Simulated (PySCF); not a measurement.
# SiH3Br (SMILES [SiH3]Br): levels of theory compared

We compute a comparison of 6 runs (HF/STO-3G, B3LYP/6-31G*, BLYP/def2-TZVP, M06-2X/def2-TZVP, revPBE/def2-TZVP, SCS-MP2/def2-TZVP) of SiH3Br. 

The results are computed with PySCF 2.14.0.

1 further run of the same task is left out (set aside as unsound or not needed).

**Experimental background.**

All values here refer to gaseous SiH₃Br and are taken from reference compilations.

Microwave spectroscopy gives the Si–Br bond length. One compilation lists 2.210 Å [4]; another lists 2.209 Å [3], an old value that is labelled as an equilibrium length but is probably an effective one. An effective length includes zero-point motion and would normally exceed the minimum-energy distance by a few thousandths of an ångström, more than the difference between the two entries.

Four of the molecule's six fundamentals, all from vibrational spectroscopy, are given here. The two Si–H stretches nearly coincide, with the symmetric ν₁ (a₁) at 2200 cm⁻¹ and the degenerate ν₄ (e) at 2196 cm⁻¹ [2]. The symmetric SiH₃ deformation ν₂ (a₁) lies at 930 cm⁻¹, and the Si–Br stretch ν₃ (a₁) at 430 cm⁻¹ [2]. These are observed transitions, not harmonic frequencies. Anharmonicity matters most for the Si–H stretches, whose harmonic wavenumbers lie higher by roughly 80 cm⁻¹, far more than the separation of ν₁ and ν₄.

Gas-phase measurement of the electric dipole moment gives a total of 1.33 ± 0.03 D [1].

Photoelectron spectroscopy of the gas gives a Si 2p binding energy of 108.0 eV [5], quoted as one energy for the 2p level as a whole.

Sources

[1] a printed reference work, on gas-phase electric dipole moments of inorganic molecules
[2] a printed reference work, on vibrational frequencies of small polyatomic molecules
[3] a printed reference work, on microwave rotational spectra and molecular bond lengths
[4] a printed reference work, on gas-phase molecular structures of inorganic molecules
[5] a printed reference work, on core-level binding energies from photoelectron spectroscopy

The runs below aren't set against these values.

### 1 Starting point

SiH3Br has 5 atoms, charge 0, and is taken as a singlet. As SMILES, `[SiH3]Br`. Geometry: relaxed at PBE0-D4/def2-TZVP.

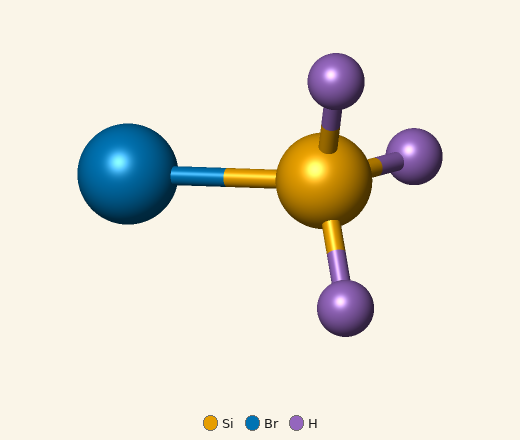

The structure, seen from a chosen angle (silicon amber, bromine blue, hydrogen purple).

### 2 A single-point energy at HF/STO-3G (run 1)

File input.py:

```python
# [SiH3]Br
from pyscf import gto, scf

molecule = gto.M(
    atom='''
Si    -0.278583     0.106014    -0.081674
Br     3.501700    -1.332503     1.026594
H     -2.011708    -0.198742     2.093533
H     -1.182118    -1.382051    -2.271961
H     -0.029310     2.807302    -0.766492
''',
    spin=0,
    max_memory=1860,
    basis='sto-3g',
    verbose=3,
    unit='bohr',
)

hf = scf.RHF(molecule)
hf.conv_tol = 1e-10
hf.kernel()
if not hf.converged:
    hf = hf.newton().run(hf.mo_coeff, hf.mo_occ)

energy = hf.e_tot
print(f'total energy: {energy:.8f} hartree')
```

Launch:

```
$ OMP_NUM_THREADS=1 python input.py
```

Output:

```text
converged SCF energy = -2832.05169420411
total energy: -2832.05169420 hartree
```

Run time: 0.54 s. Hardware: 1 thread of Arm Neoverse V2, shared host; peak memory 0.1 GiB.

### 3 The energy at B3LYP/6-31G(d) (spherical functions) (run 2)

File run.py:

```python
from pyscf import gto, dft

molecule = gto.Mole()
molecule.atom = [
    ('Si', (-0.147420, 0.056100, -0.043220)),
    ('Br', (1.853020, -0.705130, 0.543250)),
    ('H', (-1.064550, -0.105170, 1.107850)),
    ('H', (-0.625550, -0.731350, -1.202270)),
    ('H', (-0.015510, 1.485560, -0.405610)),
]
molecule.spin = 0
molecule.verbose = 4
molecule.max_memory = 1860
molecule.basis = '6-31g*'
molecule.build()

myscf = dft.RKS(molecule, xc='b3lyp')
myscf.grids.level = 5
myscf.conv_tol = 1e-10
myscf.kernel()
if not myscf.converged:
    myscf = myscf.newton().run(myscf.mo_coeff, myscf.mo_occ)

e_final = myscf.e_tot
print(f'total energy: {e_final:.8f} hartree')
```

Launch:

```
$ OMP_NUM_THREADS=1 python run.py
```

Output:

```text
PySCF version 2.14.0

[INPUT] num. atoms = 5
[INPUT] num. electrons = 52
[INPUT] charge = 0
[INPUT] spin (= nelec alpha-beta = 2S) = 0
[INPUT] symmetry False subgroup None
[INPUT] Mole.unit = angstrom
[INPUT] Symbol           X                Y                Z      unit          X                Y                Z       unit  Magmom
[INPUT]  1 Si    -0.147420000000   0.056100000000  -0.043220000000 AA   -0.278583425283   0.106013635588  -0.081673963104 Bohr   0.0
[INPUT]  2 Br     1.853020000000  -0.705130000000   0.543250000000 AA    3.501700303342  -1.332502582215   1.026593717170 Bohr   0.0
[INPUT]  3 H     -1.064550000000  -0.105170000000   1.107850000000 AA   -2.011707945906  -0.198742496521   2.093533087099 Bohr   0.0
[INPUT]  4 H     -0.625550000000  -0.731350000000  -1.202270000000 AA   -1.182118177222  -1.382051201201  -2.271961027781 Bohr   0.0
[INPUT]  5 H     -0.015510000000   1.485560000000  -0.405610000000 AA   -0.029309652192   2.807301541609  -0.766491813385 Bohr   0.0

nuclear repulsion = 150.830234206759
number of shells = 26
number of NR pGTOs = 158
number of NR cGTOs = 56
basis = 6-31g*
ecp = {}

******** <class 'pyscf.dft.rks.RKS'> ********
method = RKS
initial guess = minao
damping factor = 0
level_shift factor = 0
DIIS = <class 'pyscf.scf.diis.CDIIS'>
diis_start_cycle = 1
diis_space = 8
diis_damp = 0
SCF conv_tol = 1e-10
SCF conv_tol_grad = None
SCF max_cycles = 50
direct_scf = True
direct_scf_tol = 1e-13
XC library pyscf.dft.libxc version 7.0.0
    S. Lehtola, C. Steigemann, M. J.T. Oliveira, and M. A.L. Marques.,  SoftwareX 7, 1–5 (2018)
XC functionals = b3lyp
    P. J. Stephens, F. J. Devlin, C. F. Chabalowski, and M. J. Frisch.,  J. Phys. Chem. 98, 11623 (1994)
radial grids:
    Treutler-Ahlrichs [JCP 102, 346 (1995); DOI:10.1063/1.469408] (M4) radial grids

becke partition: Becke, JCP 88, 2547 (1988); DOI:10.1063/1.454033
pruning grids: <function nwchem_prune>
grids dens level: 5
symmetrized grids: False
atomic radii adjust function: <function treutler_atomic_radii_adjust>
small_rho_cutoff = 0
Set gradient conv threshold to 1e-05
Initial guess from minao.
tot grids = 158912
init E= -2864.08704645907
  HOMO = -0.326540850595296  LUMO = -0.0459001524996392  gap/eV = 7.63662
cycle= 1 E= -2865.19374102288  delta_E= -1.11  |g|= 0.186  |ddm|= 1.86
  HOMO = -0.274806248064117  LUMO = -0.0263158343517667  gap/eV = 6.76177
cycle= 2 E= -2865.1932346408  delta_E= 0.000506  |g|= 0.175  |ddm|= 0.561
  HOMO = -0.298363693265546  LUMO = -0.0182702188463395  gap/eV = 7.62173
cycle= 3 E= -2865.20448151335  delta_E= -0.0112  |g|= 0.0422  |ddm|= 0.323
  HOMO = -0.297280502410201  LUMO = -0.0194424419752703  gap/eV = 7.56036
cycle= 4 E= -2865.20474090119  delta_E= -0.000259  |g|= 0.00349  |ddm|= 0.0339
  HOMO = -0.297558003501214  LUMO = -0.0198311266246414  gap/eV = 7.55733
cycle= 5 E= -2865.2047434611  delta_E= -2.56e-06  |g|= 0.000863  |ddm|= 0.0047
  HOMO = -0.297395673230244  LUMO = -0.0196842078314647  gap/eV = 7.55691
cycle= 6 E= -2865.2047436321  delta_E= -1.71e-07  |g|= 0.000193  |ddm|= 0.00143
  HOMO = -0.297426283437151  LUMO = -0.0196866099137987  gap/eV = 7.55768
cycle= 7 E= -2865.20474364318  delta_E= -1.11e-08  |g|= 1.7e-05  |ddm|= 0.000281
  HOMO = -0.297420915426185  LUMO = -0.0196867264202751  gap/eV = 7.55753
cycle= 8 E= -2865.2047436433  delta_E= -1.24e-10  |g|= 2.31e-06  |ddm|= 3.4e-05
  HOMO = -0.297421538849939  LUMO = -0.0196873370645223  gap/eV = 7.55753
cycle= 9 E= -2865.2047436433  delta_E= -3.64e-12  |g|= 4.35e-07  |ddm|= 5e-06
  HOMO = -0.297421367568546  LUMO = -0.0196872384683369  gap/eV = 7.55753
Extra cycle  E= -2865.2047436433  delta_E= 5.46e-12  |g|= 3.58e-07  |ddm|= 1.35e-06
converged SCF energy = -2865.2047436433
total energy: -2865.20474364 hartree
```

Wall time 6.3 s (1 thread of Arm Neoverse V2, shared host); peak memory 0.31 GiB.

Runs 3 to 5 aren't shown in full; the table further down has their settings and results.

### 4 The energy at SCS-MP2/def2-TZVP (run 6)

File input.py:

```python
from pyscf import gto, scf, mp

mol = gto.M(
    atom=[
    ('Si', (-0.147420, 0.056100, -0.043220)),
    ('Br', (1.853020, -0.705130, 0.543250)),
    ('H', (-1.064550, -0.105170, 1.107850)),
    ('H', (-0.625550, -0.731350, -1.202270)),
    ('H', (-0.015510, 1.485560, -0.405610)),
],
    max_memory=1860,
    basis='def2-tzvp',
    verbose=3,
)

myscf = scf.RHF(mol)
myscf.conv_tol = 1e-10
myscf.kernel()
if not myscf.converged:
    myscf = myscf.newton().run(myscf.mo_coeff, myscf.mo_occ)

pt = mp.MP2(myscf, frozen=14).run()
e_final = myscf.e_tot + 1.2 * pt.e_corr_os + pt.e_corr_ss / 3
print('E(%s) = %.9f' % ('SCS-MP2', e_final))
```

Launch:

```
$ OMP_NUM_THREADS=1 python input.py
```

Output:

```text
converged SCF energy = -2863.14887161997
E(RMP2) = -2863.54444285946  E_corr = -0.395571239494057
E(SCS-RMP2) = -2863.53557470128  E_corr = -0.386703081314739
E(SCS-MP2) = -2863.535574701
```

Run time: 2.6 s. Hardware: 1 thread of Arm Neoverse V2, shared host; peak memory 0.27 GiB.

### 5 All runs side by side

```csv
run,level,integration grid,frozen core orbitals,energy (Eh),dipole moment (D) of the reference,HOMO energy (eV),LUMO energy (eV),wall time
1,HF/STO-3G,–,–,-2832.051694,2.30,-8.30,9.33,0.54 s
2,B3LYP/6-31G* (spherical functions),5,–,-2865.204744,1.65,-8.09,-0.54,6.3 s
3,BLYP/def2-TZVP,5,–,-2865.509573,1.20,-7.04,-1.11,12 s
4,M06-2X/def2-TZVP,5,–,-2865.506057,1.44,-9.65,0.51,24 s
5,revPBE/def2-TZVP,5,–,-2865.211544,1.17,-7.17,-1.13,12 s
6,SCS-MP2/def2-TZVP,–,14,-2863.535575,1.52,-11.42,2.84,2.6 s
```

### 6 Results

| quantity | value |
| --- | --- |
| run 6: total energy | -2863.53557 Eh |
| run 6: dipole moment (Hartree–Fock density) | 1.52 D |
| run 6: HOMO energy (Hartree–Fock orbitals) | -11.42 eV |
| run 6: LUMO energy (Hartree–Fock orbitals) | 2.84 eV |
| run 6: HOMO–LUMO gap (Hartree–Fock orbitals) | 14.26 eV |
| run 6: correlation energy (14 core orbitals frozen) | -386.7 mEh |

What this shows: Over runs 1, 2, 3, 4, 5 the dipole moment (its size) runs from 1.17 D (revPBE/def2-TZVP) to 2.30 D (HF/STO-3G). The two ends differ in method and basis. Over runs 1, 2, 3, 4, 5 the HOMO–LUMO gap runs from 5.94 eV (BLYP/def2-TZVP) to 17.63 eV (HF/STO-3G). Totals of different functionals can't be ranked against each other. In run 1 the basis is minimal, so the values are rough. All runs together took 57 s, the longest 24 s.
